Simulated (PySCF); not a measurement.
# BH (SMILES [BH]): levels of theory compared

We compute a comparison of 6 runs (M06-2X/def2-TZVPPD, PBE/def2-TZVPPD, SVWN5/def2-TZVPPD, r2SCAN/def2-TZVPPD, revPBE/def2-TZVPPD, wB97M-V/def2-TZVPPD) of BH. Input form: a Python script.

Program for the calculation: PySCF 2.14.0.

2 further runs of the same task are left out: 1 that didn't finish, 1 set aside as unsound or not needed.

**Experimental background.**

The sharpest test is rotational. For ¹¹BH in its ground state, X¹Σ⁺ (v=0), the J=1–0 transition lies at 708309.211 MHz with hyperfine structure removed, uncertain by 9 kHz [5]. It was measured by millimetre-wave spectroscopy with fluorescence detection, in a supersonic beam made by photodissociating diborane in argon [5]. The frequency is close to 2B₀, not B₀ itself.

The same work gives ground-state ¹¹B constants: a quadrupole coupling eq₀Q of −6.43 ± 0.05 MHz and a nuclear spin-rotation constant of 0.410 ± 0.005 MHz [5]. Both test a calculation to about 1%.

Constants for the excited A¹Π (v=0) state come from fitting six components to the optical R(0) line [5] and are much coarser. The ¹¹B quadrupole couplings are eq₀Q = 30 ± 6 MHz and eq₂Q = −27 ± 6 MHz [5], good only for a rough comparison, and the sign and size of eq₂Q depend on the convention used to define it. The nuclear spin–electron orbital constants are 108 ± 11 MHz for ¹¹B and 36 ± 5 MHz for ¹H [5].

Reference works give a bond length of 1.232 Å [4] or 1.233 Å [6], and a harmonic frequency ωₑ of 2366.9 cm⁻¹ [4]. The latter compares directly with a computed harmonic frequency, not with an observed fundamental.

The compiled thermochemistry is looser. The standard enthalpy of formation of the gas is given as 443 ± 8 kJ/mol [1]; an older figure is 449.61 kJ/mol at 298 K [2, 3], with 446.4 kJ/mol at 0 K [3]. The older 298 K figure falls within the uncertainty of the first, so these values cannot separate methods that differ by a few kJ/mol.

The compiled bond enthalpy at 298 K is 79 ± 1 kcal/mol [7], and the atomization energy is 79.1 kcal/mol [8]. Both are old and appear low, since later work gives about 82 kcal/mol.

Zero-point motion, absent from a static calculation, lowers the dissociation energy by roughly 3 kcal/mol and the rotational frequency by roughly 2%.

Sources

[1] a printed reference work, on thermochemical and electrochemical data tables
[2] a printed reference work, on thermochemical data of aluminium and boron compounds
[3] a printed reference work, on gas-phase heats of formation of small molecules
[4] a printed reference work, on ab initio calculations of small molecule properties
[5] "Vibrational branching ratios and hyperfine structure of $^{11}$BH and its suitability for laser cooling" (2014, arXiv:1404.6174)
[6] a printed reference work, on bond force constants and lengths of diatomic molecules
[7] a printed reference work, on ionic radii and diatomic bond strengths tables
[8] a printed reference work, on bond energies and atomization of binary compounds

The runs below aren't set against these values.

## 1. Starting point

BH: 2 atoms, total charge 0, spin state singlet. As SMILES, `[BH]`. The bond length is the measured one.

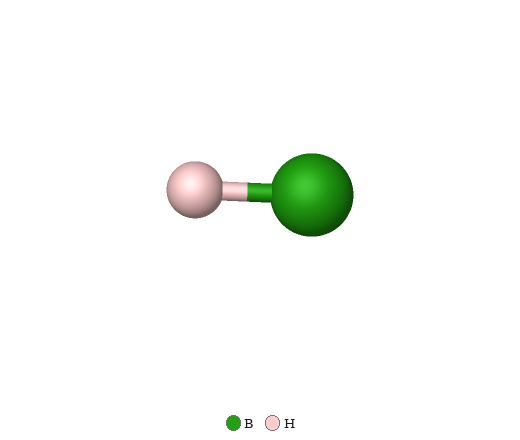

The structure, seen from a chosen angle (boron green, hydrogen pink).

## 2. A single-point energy at M06-2X/def2-TZVPPD (run 1)

The input, run.py:

```python
# borane(1)
from pyscf import gto, dft

mol = gto.Mole()
mol.atom = '''
B    0.000000   0.000000   0.000000
H    0.000000   0.000000   1.232400
'''
mol.max_memory = 1860
mol.verbose = 3
mol.basis = 'def2-tzvppd'
mol.build()

mf = dft.RKS(mol)
mf.xc = 'm06-2x'
mf.conv_tol = 1e-10
mf.grids.level = 5
mf.kernel()
if not mf.converged:
    mf = mf.newton().run(mf.mo_coeff, mf.mo_occ)

etot = mf.e_tot
print('E(%s) = %.9f' % ('M06-2X', etot))
```

Launch:

```console
$ OMP_NUM_THREADS=1 python run.py
```

What it wrote:

```text
converged SCF energy = -25.28283097109
E(M06-2X) = -25.282830971
```

Run time: 3.9 s. Hardware: 1 thread of Arm Neoverse V1, shared host; peak memory 0.29 GiB.

## 3. A single-point energy at PBE/def2-TZVPPD (run 2)

The input, job.py:

```python
from pyscf import gto, dft

mol = gto.M(
    atom='''
B      0.000000     0.000000     0.000000
H      0.000000     0.000000     2.328898
''',
    charge=0,
    max_memory=1860,
    verbose=4,
    unit='bohr',
    basis='def2-tzvppd',
)

calc0 = dft.RKS(mol, xc='pbe')
calc0.conv_tol = 1e-10
calc0.grids.level = 5
calc0.kernel()
if not calc0.converged:
    calc0 = calc0.newton().run(calc0.mo_coeff, calc0.mo_occ)

e_final = calc0.e_tot
print(f'total energy: {e_final:.8f} hartree')
```

Launch:

```console
$ OMP_NUM_THREADS=1 python job.py
```

What it wrote:

```text
PySCF version 2.14.0

[... 67 lines left out ...]
converged SCF energy = -25.2391031924452
total energy: -25.23910319 hartree
```

Wall time 1.9 s (1 thread of Arm Neoverse V1, shared host); peak memory 0.26 GiB.

## 4. A single-point energy at SVWN5/def2-TZVPPD (run 3)

The input, job.py:

```python
from pyscf import gto, dft

system = gto.M(
    atom='''
B        0.000000       0.000000       0.000000
H        0.000000       0.000000       1.232400
''',
    verbose=3,
    basis='def2-tzvppd',
    max_memory=1860,
)

calc0 = dft.RKS(system, xc='svwn')
calc0.grids.level = 5
calc0.conv_tol = 1e-10
calc0.kernel()
if not calc0.converged:
    calc0 = calc0.newton().run(calc0.mo_coeff, calc0.mo_occ)

etot = calc0.e_tot
print('E = %.10f Eh' % etot)
```

Launch:

```console
$ OMP_NUM_THREADS=1 python job.py
```

What it wrote:

```text
converged SCF energy = -24.975483343495
E = -24.9754833435 Eh
```

Wall time 1.6 s (1 thread of Arm Neoverse V1, shared host); peak memory 0.17 GiB.

Runs 4 to 5 aren't shown in full; the table further down has their settings and results.

## 5. A single-point energy at wB97M-V/def2-TZVPPD (run 6)

The input, calc.py:

```python
from pyscf import gto, dft

molecule = gto.M(
    atom=[
    ('B', (0.000000, 0.000000, 0.000000)),
    ('H', (0.000000, 0.000000, 1.232400)),
],
    max_memory=1860,
    basis='def2-tzvppd',
    spin=0,
    verbose=4,
)

calc0 = dft.RKS(molecule, xc='wb97m-v')
calc0.conv_tol = 1e-10
calc0.grids.level = 5
calc0.nlcgrids.level = 1
calc0.kernel()
if not calc0.converged:
    calc0 = calc0.newton().run(calc0.mo_coeff, calc0.mo_occ)

e_tot = calc0.e_tot
print('E(%s) = %.9f' % ('WB97M-V', e_tot))
```

Launch:

```console
$ OMP_NUM_THREADS=1 python calc.py
```

What it wrote:

```text
PySCF version 2.14.0

[... 76 lines left out ...]
converged SCF energy = -25.2799816629797
E(WB97M-V) = -25.279981663
```

Wall time 6.3 s (1 thread of Arm Neoverse V1, shared host); peak memory 0.29 GiB.

## 6. The series

```tsv
run	level	nlc grid	energy (Eh)	dipole moment (D)	HOMO energy (eV)	LUMO energy (eV)	wall time
1	M06-2X/def2-TZVPPD	–	-25.282831	1.56	-7.73	-1.26	3.9 s
2	PBE/def2-TZVPPD	–	-25.239103	1.54	-5.52	-3.49	1.9 s
3	SVWN5/def2-TZVPPD	–	-24.975483	1.59	-5.52	-3.70	1.6 s
4	r2SCAN/def2-TZVPPD	–	-25.263238	1.60	-5.72	-3.13	3.9 s
5	revPBE/def2-TZVPPD	–	-25.284605	1.52	-5.52	-3.40	2 s
6	wB97M-V/def2-TZVPPD	1	-25.279982	1.52	-8.91	-0.27	6.3 s
```

## 7. Summary of results

```
            quantity         value
 run 6: total energy  -25.27998 Eh
run 6: dipole moment        1.52 D
  run 6: HOMO energy      -8.91 eV
  run 6: LUMO energy      -0.27 eV
run 6: HOMO–LUMO gap       8.63 eV
```

In words: The dipole moment (its size) runs from 1.52 D (wB97M-V/def2-TZVPPD) to 1.60 D (r2SCAN/def2-TZVPPD). The HOMO–LUMO gap runs from 1.81 eV (SVWN5/def2-TZVPPD) to 8.63 eV (wB97M-V/def2-TZVPPD). Totals of different functionals can't be ranked against each other. All runs together took 20 s, the longest 6.3 s.
